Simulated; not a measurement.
# Re: from the start to rest

Wanted: the geometry at rest of Re (a known structure type filled with other elements, at an estimated volume), relaxing cell and atoms, and its electronic structure there.

All numbers below are computed with an electronic-structure code (DFT, PBE, no spin polarisation, plane waves, PAW).

**Measured values to compare with.**

Rhenium (hcp, $P6_3/mmc$): measured values

The ambient volume is $14.733$ Å$^3$ per atom, an X-ray value quoted from earlier work [1]. Thermal expansion and zero-point motion make it larger than the static volume, by roughly half a percent.

Photoemission with Mg K$\alpha$ radiation on elemental Re puts the $4f_{7/2}$ and $4f_{5/2}$ levels at binding energies of $39.8$ and $42.2$ eV, a spin-orbit splitting of $2.4$ eV [3]. The $4f_{7/2}$ energy is roughly half an electronvolt below the usual value for the metal. Core-hole relaxation affects both binding energies but largely cancels in the splitting, which is the better quantity to compare with ground-state eigenvalues.

Room-temperature diffraction in a diamond anvil cell to $414$ GPa, without a pressure medium and on a platinum pressure scale, gives $K_0 = 374 \pm 17$ GPa and $K_0' = 4.5 \pm 0.2$ [1]. These come from a Vinet fit with the ambient volume fixed at the value above, and are best compared as a pair.

In commercial powder at room temperature, the fitted centre of the $L_3$ white line is $10538.2 \pm 0.1$ eV, on an energy scale calibrated with elemental Re [2]. It marks the peak, not the absorption onset.

Magnetisation of unannealed powder shows type-I superconductivity at $2.5$ K [4]. This is doubtful as an intrinsic value: well-annealed rhenium usually gives about $1.7$ K, and the transition varies with preparation and shear strain [4].

Sources

[1] "Exploring toroidal anvil profiles for larger sample volumes above 4 Mbar" (2024, doi:10.1038/s41598-024-61861-2)
[2] "Spin-Orbit Coupling in Iridium-Based 5d Compounds Probed by X-ray Absorption Spectroscopy" (2012, arXiv:1205.6540)
[3] "Electronic structure of the Mo$_{1-x}$Re$_x$ alloys studied through resonant photoemission spectroscopy" (2018, arXiv:1801.05087)
[4] "Emergent superconductivity by Re doping in type -II Weyl semimetal NiTe2" (2020, arXiv:2009.08690)

Compared below:

From a printed reference work, textbook, for a bulk crystal of Re: lattice constant c 4.46 Å.

The runs below are set against these values where they give the same quantity.

### 1 The cell

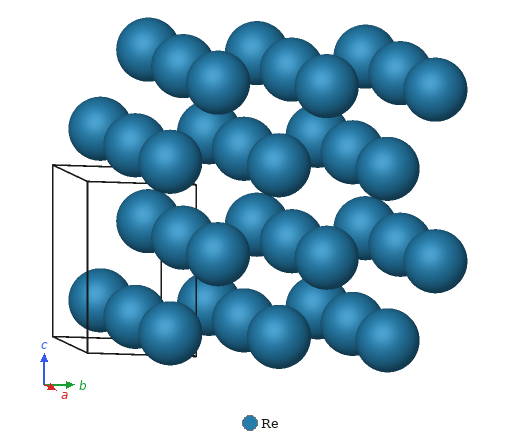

The structure slightly off an axis: rhenium blue. 3×3×2 cells are drawn.

The structure is hexagonal, space group P6_3/mmc (No. 194). The conventional cell has a = 2.780 Å, b = 2.780 Å, c = 4.354 Å, α = 90.00°, β = 90.00°, γ = 120.00°. Around Re (site symmetry -6m2) lie 12 Re at 2.70 to 2.78 Å.

The coordinates stand in the input below.

The first density is read from a saved solution for the starting cell.

### 2 The relaxation

input.yaml

```yaml
crystal:
  lattice:
    - [1.389832, 2.407258, 0.0]
    - [-1.389832, 2.407258, 0.0]
    - [0.0, 0.0, 4.353774]
  atoms:
    - { symbol: Re, position: [0.33333, 0.33334, 0.25] }
    - { symbol: Re, position: [0.66666, 0.66667, 0.75] }
  symmetry: { tolerance: 0.0003 }
kpoints:
  mp_grid: { grid: [10, 10, 6], shift: [0, 0, 0] }
magnetization:
  spin_polarized: false
scf:
  occupations: { method: methfessel_paxton, width: 0.033 }
  lower_state_search: "off"
hamiltonian:
  pseudopotentials: { kind: paw }
  xc: pbe
basis:
  ecutwfc: 420
  fft_grid_basis: typed
relax:
  max_steps: 80
  cell: { p_target: 0.0 }
  f_tol: 0.03
output:
  forces: true
  stress: true
  eigenvalues: true
  bader: true
  populations: true
  elf: true
  write_potential: true
  volumetric_format: npy
  dos:
    e_range: [-12, 8]
    de: 0.05
    projected: { site_lists: { Re: [Re] } }
  write_density: true
checkpoint:
  read: saved_state
```

The run is started by

```console
$ dft run input.yaml --threads 2 --pin off --max-ram 2560MiB --backend cpu --events-out ev --progress --plain --runs-dir out
```

Output:

```text
Warning: the atoms were moved onto the symmetric positions of the space group found under crystal.symmetry.tolerance 3.0e-4 (fractional; no operation is sought that the atoms, as they stand in a round, miss by more than twice it, and no atom is moved by as much as it), and the run uses the moved positions. Before a round's move an operation carried an atom to 1.39e-5 Å from where it should land, the largest such distance. Atom 0 (counting from 0) moved farthest, by 1.60e-5 Å; the longest move in fractions of the cell, of whichever atom, is 0.02 of the tolerance, in 1 round. To run the atoms as typed, lower crystal.symmetry.tolerance until the operations that they miss are no longer found, or set crystal.symmetry.detect: false (a key that needs symmetry detection or time reversal refuses this as the deck is read). The positions used, in the order of the run's atom list: position: [0.3333333333333333, 0.33333333333333337, 0.25]; position: [0.6666666666666666, 0.6666666666666666, 0.75]; The lattice was moved too: crystal.lattice keeps the space group found at crystal.symmetry.tolerance 3.0e-4 only nearly: the operation that it misses by the most changes a squared length by the fraction 1.18e-6. The run uses the lattice that is a stretch of the typed one, with no rotation, onto the one that keeps every operation to a double's rounding (on a very oblique basis the stretch itself rounds by more); the deck's lattice vector that moved farthest moved by 9.46e-7 Å. To run the lattice as typed, set crystal.symmetry.tolerance under 1.17e-6, the least fraction by which an operation that the lattice misses changes a squared length (the same key also sets how far an atom may lie from its image, so lowering it can lose operations that the atoms keep only within it), or set crystal.symmetry.detect: false, as for the atoms. crystal.lattice made exact, in Å and degrees: [[1.3898315271545205, 2.4072588189926734, 0.0], [-1.3898315271545205, 2.4072588189926734, 0.0], [0.0, 0.0, 4.353774]]. Pasted over the deck's crystal.lattice, beside positions in fractional coordinates, it runs the same cell (given as lengths and angles, that cell in the form's own orientation, a rigid turn of the misfit's size from the one run here, for which a checkpoint.post_process_only pass over this run's state can be refused: where this run relaxes nothing, give such a pass this deck's own crystal.lattice, as typed; behind a relaxation, as crystal.lattice, the state's own cell, identity.cell in its checkpoint.json), and a matrix so pasted ends this notice, except on a very skew basis of the lattice, where the rounding of the pasted numbers themselves can read as a misfit: the cell is then moved again, and that move is told again. The lattice as run is in this notice's lattice.as_run_ang field (Run.prep()["deck_notices"] in Python, the deck_notice line of an events file, deck_notices of dft run --dry-run=json, or deck_notices in record.json in the deck's checkpoint.write directory).
Warning: checkpoint.read: basis.xc_grid differs: saved 1, current 2 (points along each axis for each point of the dense box; where the key is left out runs that use forces, runs that use the stress, dielectric runs by a finite field, finite-displacement phonons, runs of phonons.displacement_patterns under a GGA or a meta-GGA, phonons by method: dfpt, dielectric runs by the response, runs on support functions, runs on PAW files under a meta-GGA or a hybrid on one, runs at kind: all_electron or under a hybrid on a GGA, runs under a text's formulas of a gradient, and runs on PAW files that evaluate rPW86 or Becke's exchange or LYP's correlation can take a finer level, which can go by the root key accuracy; a number is taken as typed: the saved number, typed, holds this deck to the state's level, where the deck is accepted there); the SCF iterates at this deck's level from the saved density; a trajectory continued from that state goes on on another energy surface; basis.xc_grid: 1, typed and accepted, keeps it on the saved one
Warning: RAYON_NUM_THREADS=2 ignored (pool sized by the plan → 2); use --threads N
Engine: dft, x86_64-unknown-linux-gnu
Pseudopotentials: kind: paw
Pseudopotential: Re, paw, valence charge 15, recommended cutoff 420 eV (normal), Re.paw
Functional definition: PBE
  parameter kappa = 0.804
  parameter beta = 0.06672455060314922
  exchange = pbe_x(kappa = kappa, mu = beta*pi^2/3)
  correlation = pbe_c(beta = beta)
Crystal: 2 atoms, lattice volume = 29.133 Å³
Basis set: ecut = 420 eV, 579 PW (Γ), exchange–correlation on 40×40×60 points (8 copies of the dense FFT grid, shifted against one another)
Bands: 19, of which v1, the nominal top of the filled ones, is band 15 counted from 1 (14 counted from 0)
Symmetry: 24 space group operations
Space group: P63/mmc (ITA 194), of the structure as read, at distance tolerance 9.2e-4 Å
k-points: 56 of 600
Non-local potential: Re, projectors of the file, l = 0: 3, l = 1: 2, l = 2: 2, l = 3: 1
PAW form: soft (Blöchl's): semilocal exchange-correlation on the pseudo side does not see the compensation charge
PAW one-centre angular grid: Re, 590 points (default); XC on 64 Gauss nodes
Initial density: read from a saved state, or passed on in memory by an earlier SCF of this step, an earlier step, the calling program or the single point that the run made first
Initial wavefunctions: pseudopotential atomic-orbital guess
Functional: x = pbe(κ = 0.804, μ = 0.2195149727645171), c = pbe(β = 0.06672455060314922)
iter 1 solved again at ethr=4.15e-6 eV; its pass at ethr=3.10e-3 eV (dr2=1.25e-3 eV) is discarded
SCF iter   1: F=—  HF=-21736.094762 eV  |F-HF|=—  |Δ(HF+E_count)|=         —  Δρ=3.08e-3  dr2=1.27e-3  ethr=4.15e-6  ⟨swp⟩=2.0  Hψ=6422  notcnv=0
preconditioner: auto → none  [insulator: Δε(μ)=0.030 eV  Ē_g=6.178 eV  σ=0.033 eV  W_gap=0.58  n_scr=8 (ndim 8)  ℏωp=25.7 eV  f_vac=0.000  D(μ)=2.59/eV (n_scr^D=34)  ε∞_Penn≈18.4]
SCF iter   2: F=—  HF=-21736.094870 eV  |F-HF|=—  |Δ(HF+E_count)|=   1.08e-4  S|Δr|=    0.00e0  Δρ=1.37e-3  dr2=1.41e-4  ethr=4.15e-6  ⟨swp⟩=2.1  Hψ=1454  notcnv=0
SCF iter   3: F=—  HF=-21736.094996 eV  |F-HF|=—  |Δ(HF+E_count)|=   1.27e-4  S|Δr|=    0.00e0  Δρ=2.96e-4  dr2=5.45e-6  ethr=4.68e-7  ⟨swp⟩=2.0  Hψ=1433  notcnv=0
SCF iter   4: F=—  HF=-21736.094960 eV  |F-HF|=—  |Δ(HF+E_count)|=   3.61e-5  S|Δr|=    0.00e0  Δρ=3.41e-5  dr2=5.70e-8  ethr=3.33e-10  ⟨swp⟩=6.0  Hψ=6859  notcnv=0
SCF iter   5: F=-21736.094960 eV  HF=-21736.094960 eV  |F-HF|=1.00e-9  |Δ(HF+E_count)|=   1.20e-7  S|Δr|=    0.00e0  Δρ=4.14e-6  dr2=1.10e-9  ethr=1.90e-10  ⟨swp⟩=5.6  Hψ=5998  notcnv=0
SCF 1 converged in 5 iterations: F = -21736.094960 eV  dr2 = 1.10e-9
relax step   1: F+E_penalty+E_count = -21736.09496028 eV  Δ(F+E_penalty+E_count) = +0.000e0 eV  max|allowed force component| = 2.544e-17 eV/Å  Δτ_max = 0.0000 Å  P = +10.388 GPa  Ω = 29.133 Å³  (5 SCF iters, dr2 threshold 1.00e-7 eV, accepted)
Crystal: 2 atoms, lattice volume = 31.009 Å³
Basis set: ecut = 420 eV, 603 PW (Γ), exchange–correlation on 40×40×60 points (8 copies of the dense FFT grid, shifted against one another)
Initial density: handed on by an earlier stage of this run
Initial wavefunctions: those handed on with the density
iter 1 solved again at ethr=4.23e-5 eV; its pass at ethr=3.10e-3 eV (dr2=1.27e-2 eV) is discarded
SCF iter   1: F=—  HF=-21736.101296 eV  |F-HF|=—  |Δ(HF+E_count)|=         —  Δρ=7.47e-3  dr2=1.37e-2  ethr=4.23e-5  ⟨swp⟩=2.0  Hψ=6074  notcnv=0
preconditioner: auto → none  [metal: Δε(μ)=0.014 eV  Ē_g=5.736 eV  σ=0.033 eV  W_gap=0.36  n_scr=8 (ndim 8)  ℏωp=25.0 eV  f_vac=0.000  D(μ)=4.79/eV (n_scr^D=84)]
SCF iter   2: F=—  HF=-21736.096778 eV  |F-HF|=—  |Δ(HF+E_count)|=   4.52e-3  S|Δr|=    0.00e0  Δρ=2.25e-3  dr2=6.99e-4  ethr=4.23e-5  ⟨swp⟩=2.4  Hψ=1606  notcnv=0
SCF iter   3: F=—  HF=-21736.096786 eV  |F-HF|=—  |Δ(HF+E_count)|=   8.71e-6  S|Δr|=    0.00e0  Δρ=6.36e-4  dr2=3.35e-5  ethr=2.33e-6  ⟨swp⟩=2.5  Hψ=1439  notcnv=0
SCF iter   4: F=—  HF=-21736.096807 eV  |F-HF|=—  |Δ(HF+E_count)|=   2.10e-5  S|Δr|=    0.00e0  Δρ=1.80e-5  dr2=3.63e-8  ethr=6.67e-10  ⟨swp⟩=8.0  Hψ=7727  notcnv=0
SCF iter   5: F=-21736.096807 eV  HF=-21736.096807 eV  |F-HF|=1.16e-9  |Δ(HF+E_count)|=   2.12e-9  S|Δr|=    0.00e0  Δρ=3.17e-6  dr2=2.09e-9  ethr=1.21e-10  ⟨swp⟩=5.0  Hψ=5888  notcnv=0
SCF 2 converged in 5 iterations: F = -21736.096807 eV  dr2 = 2.09e-9
relax step   2: F+E_penalty+E_count = -21736.09680719 eV  Δ(F+E_penalty+E_count) = -1.847e-3 eV  max|allowed force component| = 0.000e0 eV/Å  Δτ_max = 0.0000 Å  P = -12.537 GPa  Ω = 31.009 Å³  energy of the carried Pulay correction = -1.972e-3 eV  (5 SCF iters, dr2 threshold 2.00e-7 eV, accepted)
Crystal: 2 atoms, lattice volume = 29.977 Å³
iter 1 solved again at ethr=2.34e-6 eV; its pass at ethr=3.10e-3 eV (dr2=7.01e-4 eV) is discarded
SCF iter   1: F=—  HF=-21736.146840 eV  |F-HF|=—  |Δ(HF+E_count)|=         —  Δρ=1.98e-3  dr2=7.84e-4  ethr=2.34e-6  ⟨swp⟩=2.0  Hψ=6206  notcnv=0
preconditioner: auto → none  [insulator: Δε(μ)=0.060 eV  Ē_g=5.989 eV  σ=0.033 eV  W_gap=0.71  n_scr=8 (ndim 8)  ℏωp=25.4 eV  f_vac=0.000  D(μ)=3.78/eV (n_scr^D=54)  ε∞_Penn≈19.0]
```

[end of part 1 of 2]
